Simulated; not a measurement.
**One shape, several levels: SF2 (sulfur difluoride)**

We compute a comparison of 6 runs (HF/STO-3G, UHF/STO-3G, CAM-B3LYP/STO-3G, HSE06/STO-3G, wB97X/STO-3G, CCSDT/STO-3G) of SF2 (sulfur difluoride). 

The calculation is run with an electronic-structure code.

33 further runs of the same task are left out: 8 that didn't finish, 25 set aside as unsound or not needed.

**What is known from experiment.**

Sulfur difluoride (SF$_2$), free molecule

Sulfur difluoride is a bent triatomic molecule with a singlet ground state, $\tilde{X}\,^1A_1$ [5]. The data below refer to the gas, except for one set of vibrational frequencies measured in a matrix.

Microwave spectroscopy gives an S–F bond length of $1.5921$ Å and an F–S–F angle of $98.20^\circ$, as compiled in a reference work [2]. A second compilation lists $158.8$ pm and $98^\circ$ [1]. The two lengths differ by about $0.4$ pm, while the angles agree to the nearest degree.

The electric dipole moment is tabulated as $3.50 \times 10^{-30}$ C m [3] and as $1.05$ D [4], which are the same value to the precision quoted.

For the vibrational fundamentals of the ground state, a compilation of gas-phase spectroscopy gives $840$ cm$^{-1}$ for the symmetric stretch $\nu_1$, $357$ cm$^{-1}$ for the bend $\nu_2$ and $809$ cm$^{-1}$ for the antisymmetric stretch $\nu_3$ [7]. Later high-resolution work on the gas places $\nu_3$ a few wavenumbers higher. Compiled values for the matrix-isolated molecule are $825.4$, $357.5$ and $799.2$ cm$^{-1}$ in the same order [6]. The matrix values of the two stretches are thus lower by about $15$ and $10$ cm$^{-1}$, whereas the bend is almost unchanged. Anharmonicity puts the observed stretching fundamentals below the corresponding harmonic frequencies, by roughly $10$ cm$^{-1}$.

Three $5p$ Rydberg states have been observed by mass-selective (3+1) resonance-enhanced multiphoton ionization of $^{32}$SF$_2$, made by a pulsed discharge through SF$_6$ and argon in a molecular beam [5]. Their 0–0 band origins, given as three-photon energies above the vibrationless level of the ground state, are $71837$ cm$^{-1}$ for $\tilde{K}(5p_1)$, $72134$ cm$^{-1}$ for $\tilde{L}(5p_2)$ and $72336$ cm$^{-1}$ for $\tilde{M}(5p_3)$ [5]. These are energies between vibrational levels, and neither vertical excitation energies nor maxima of one-photon absorption. The symmetric S–F stretch, read from the band intervals of each progression, is $915$ cm$^{-1}$ in $\tilde{K}$, $912$ cm$^{-1}$ in $\tilde{L}$ and $926$ cm$^{-1}$ in $\tilde{M}$ [5]. These three frequencies describe the excited states and are to be compared with calculations on those states, not on the ground state.

Sources

[1] a printed reference work, on bonding and geometry of period 3 fluorides
[2] a printed reference work, on gas-phase molecular structures of inorganic molecules
[3] a printed reference work, on dipole and quadrupole moments of gas molecules
[4] a printed reference work, on electric dipole moments of small molecules
[5] "Observation of the 5p Rydberg states of sulfur difluoride radical by resonance-enhanced multiphoton ionization spectroscopy" (2008, arXiv:0808.1200)
[6] a printed reference work, on vibrational frequencies of triatomic metal halide molecules
[7] a printed reference work, on vibrational frequencies of triatomic metal halides

This is context; the session makes no direct comparison.

## (1) Starting point

SF2: 3 atoms, total charge 0, spin state singlet. As SMILES, `FSF`. The F3–S2 distance was set to 3.264 Å, away from the relaxed value. At this shape a bond of the SMILES string is far longer than usual.

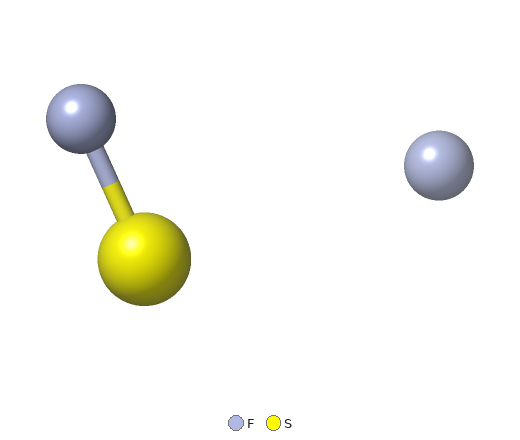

The structure, seen from a chosen angle (fluorine light blue, sulfur yellow).

## (2) The energy at HF/STO-3G (run 1)

Input file in.yaml:

```yaml
basis:
  gaussian: {orbitals: STO-3G}
crystal:
  periodic: [false, false, false]
  atoms:
    - {symbol: F, position_ang: [-0.344451, 2.526488, 0.093456]}
    - {symbol: S, position_ang: [-1.426151, 1.526688, -0.609954]}
    - {symbol: F, position_ang: [0.172220, -1.263230, -0.046730]}
hamiltonian: {xc: hf}
accuracy: high
total_charge: 0
```

Started as:

```
$ dft run in.yaml --threads 1 --pin off --max-ram 2610MiB --events-out events.jsonl --progress --plain --runs-dir runs
```

The program printed:

```text
Warning: RAYON_NUM_THREADS=1 ignored (pool sized by the plan → 1); use --threads N
Functional definition: HF
  name "HF"
  exchange = exact_x
  correlation = 0
303 factors; integrals over basis functions are off by at most 3.5e-8 eV
mean field evaluation 1: about -16015.8911 eV, gradient 1.4e1 eV
mean field evaluation 2: about -16015.9369 eV, gradient 1.4e1 eV
mean field evaluation 4: about -16009.2026 eV, gradient 4.5e1 eV
mean field evaluation 8: about -16023.6088 eV, gradient 6.4e-1 eV
mean field evaluation 16: about -16013.0291 eV, gradient 6.4e0 eV
mean field evaluation 32: about -16016.9105 eV, gradient 2.0e1 eV
mean field evaluation 64: about -16016.3511 eV, gradient 1.7e0 eV
mean field -16023.61039969 eV, -588.8568209954 hartree, gradient 4.4e-8 eV, S^2 0.000000; 2 other end points of the search recorded, 0 dependent functions left out
reference -16023.61039969 eV, -588.8568209954 hartree; 17, 17 occupied and 2, 2 virtual orbitals, 303 factors
Total energy: -16023.61039969 eV, -588.8568209954 hartree
```

Wall time 0.14 s (1 thread of Arm Neoverse V1, shared host).

## (3) The energy at UHF/STO-3G (run 2)

Input file job.yaml:

```yaml
crystal:
  periodic: [false, false, false]
  atoms:
    - {symbol: F, position_ang: [-0.344451, 2.526488, 0.093456]}
    - {symbol: S, position_ang: [-1.426151, 1.526688, -0.609954]}
    - {symbol: F, position_ang: [0.172220, -1.263230, -0.046730]}
basis:
  gaussian: {orbitals: STO-3G}
total_charge: 0
magnetization: {spin_polarized: true, initial_magnetization: 0}
hamiltonian: {xc: hf}
accuracy: high
```

Started as:

```
$ dft run job.yaml --threads 1 --pin off --max-ram 2610MiB --events-out events.jsonl --progress --plain --runs-dir runs
```

The program printed, cut to the lines that bear on the results:

```text
Warning: RAYON_NUM_THREADS=1 ignored (pool sized by the plan → 1); use --threads N
[... 2 set-up lines as earlier in the session ...]
[...]
303 factors; integrals over basis functions are off by at most 3.5e-8 eV
[...]
mean field -16031.19565390 eV, -589.1355739463 hartree, gradient 2.6e-8 eV, S^2 1.007037; 7 other end points of the search recorded, 0 dependent functions left out
reference -16031.19565390 eV, -589.1355739463 hartree; 17, 17 occupied and 2, 2 virtual orbitals, 303 factors
Total energy: -16031.19565390 eV, -589.1355739463 hartree
```

It took 0.85 s on 1 thread of Arm Neoverse V1, shared host.

Run 3 isn't shown in full; the table further down has it.

## (4) A single-point energy at HSE06/STO-3G (run 4)

Input file run.yaml:

```yaml
crystal:
  periodic: [false, false, false]
  atoms:
    - symbol: F
      position_ang: [-0.344451, 2.526488, 0.093456]
    - symbol: S
      position_ang: [-1.426151, 1.526688, -0.609954]
    - symbol: F
      position_ang: [0.172220, -1.263230, -0.046730]
basis:
  gaussian:
    orbitals: STO-3G
hamiltonian:
  xc: hse06
accuracy: high
```

Started as:

```
$ dft run run.yaml --threads 1 --pin off --max-ram 2610MiB --events-out events.jsonl --progress --plain --runs-dir runs
```

The program printed:

```text
Warning: RAYON_NUM_THREADS=1 ignored (pool sized by the plan → 1); use --threads N
Functional definition: HSE06
  name "HSE06"
  parameter a = 0.25
  parameter omega = 0.11/bohr
  exchange = pbe_x - a*pbe_x_sr(omega) + a*exact_x_sr(omega)
  correlation = pbe_c
303 factors; integrals over basis functions are off by at most 3.5e-8 eV
55 factors; integrals over basis functions are off by at most 4.3e-10 eV
mean field evaluation 1: about -16043.3297 eV, gradient 1.0e1 eV
mean field evaluation 2: about -15908.3407 eV, gradient 7.7e-1 eV
mean field evaluation 4: about -16009.2034 eV, gradient 9.4e1 eV
mean field evaluation 8: about -16054.1310 eV, gradient 5.7e-2 eV
mean field evaluation 16: about -16043.0777 eV, gradient 5.1e0 eV
mean field evaluation 32: about -16054.1383 eV, gradient 1.0e-8 eV
mean field -16054.13833090 eV, -589.9787017747 hartree, gradient 1.0e-8 eV, S^2 0.000000; 3 other end points of the search recorded, 0 dependent functions left out
reference -16054.13833185 eV, -589.9787018098 hartree; 17, 17 occupied and 2, 2 virtual orbitals, 303 factors
Total energy: -16054.13833185 eV, -589.9787018098 hartree
```

Wall time 1.2 s (1 thread of Arm Neoverse V1, shared host); peak memory 0.089 GiB.

Run 5 isn't shown in full; the table further down has it.

## (5) The energy at CCSDT/STO-3G (run 6)

Changes to run.yaml since step 4:

```diff
@@ -12,4 +12,7 @@
     orbitals: STO-3G
-hamiltonian:
-  xc: hse06
+correlation:
+  method: ccsdt
+  frozen_orbitals: {F: 1, S: 5}
 accuracy: high
+scf:
+  omitted_lower_state_checks: [cluster_reference, increment]
```

Started as:

```
$ dft run run.yaml --threads 1 --pin off --max-ram 2610MiB --events-out events.jsonl --progress --plain --runs-dir runs
```

The program printed:

```text
Warning: RAYON_NUM_THREADS=1 ignored (pool sized by the plan → 1); use --threads N
[... 14 lines left out ...]
7 core orbitals not correlated: weight in the atoms' cores, before any rotation towards them, 1.000 or more for the frozen orbitals, at most 0.000 for the correlated occupied ones
[... 129 lines left out ...]
WARN: these amplitudes may be one of several solutions (largest doubles amplitude 0.95, level shift 18.78 eV)
Total energy: -16032.50227844 eV, -589.1835915122 hartree
Checks for a lower state left out: cluster_reference, increment
```

It took 0.72 s on 1 thread of Arm Neoverse V1, shared host.

## (6) All runs side by side

```
run             level  frozen core orbitals  energy (Eh)  wall time
  1         HF/STO-3G                     –  -588.856821     0.14 s
  2        UHF/STO-3G                     –  -589.135574     0.85 s
  3  CAM-B3LYP/STO-3G                     –  -590.166533      1.4 s
  4      HSE06/STO-3G                     –  -589.978702      1.2 s
  5      wB97X/STO-3G                     –  -590.227600      4.5 s
  6      CCSDT/STO-3G                     7  -589.183592     0.72 s
```

## (7) Summary of results

```
                                          quantity          value
                               run 6: total energy  -589.18359 Eh
run 6: correlation energy (7 core orbitals frozen)     -326.8 mEh
                              run 6: T1 diagnostic          0.080
```

In words: Totals of different functionals can't be ranked against each other. In run 6 the log says that unrestricted orbitals would lower the reference, so the values rest on an unstable closed-shell determinant (other closed-shell runs at this shape may share the fault). In runs 1, 2, 3, 4, 5, 6 the basis is minimal, so the values are rough. In runs 1, 3, 4, 5 a closed-shell determinant meets a far-stretched bond, which it describes badly. Spin contamination of the reference: run 2 ⟨S²⟩ = 1.01. Where it is this large, the reference is a mixture of spin states, and values that rest on it are in doubt. All runs together took 8.8 s, the longest 4.5 s.
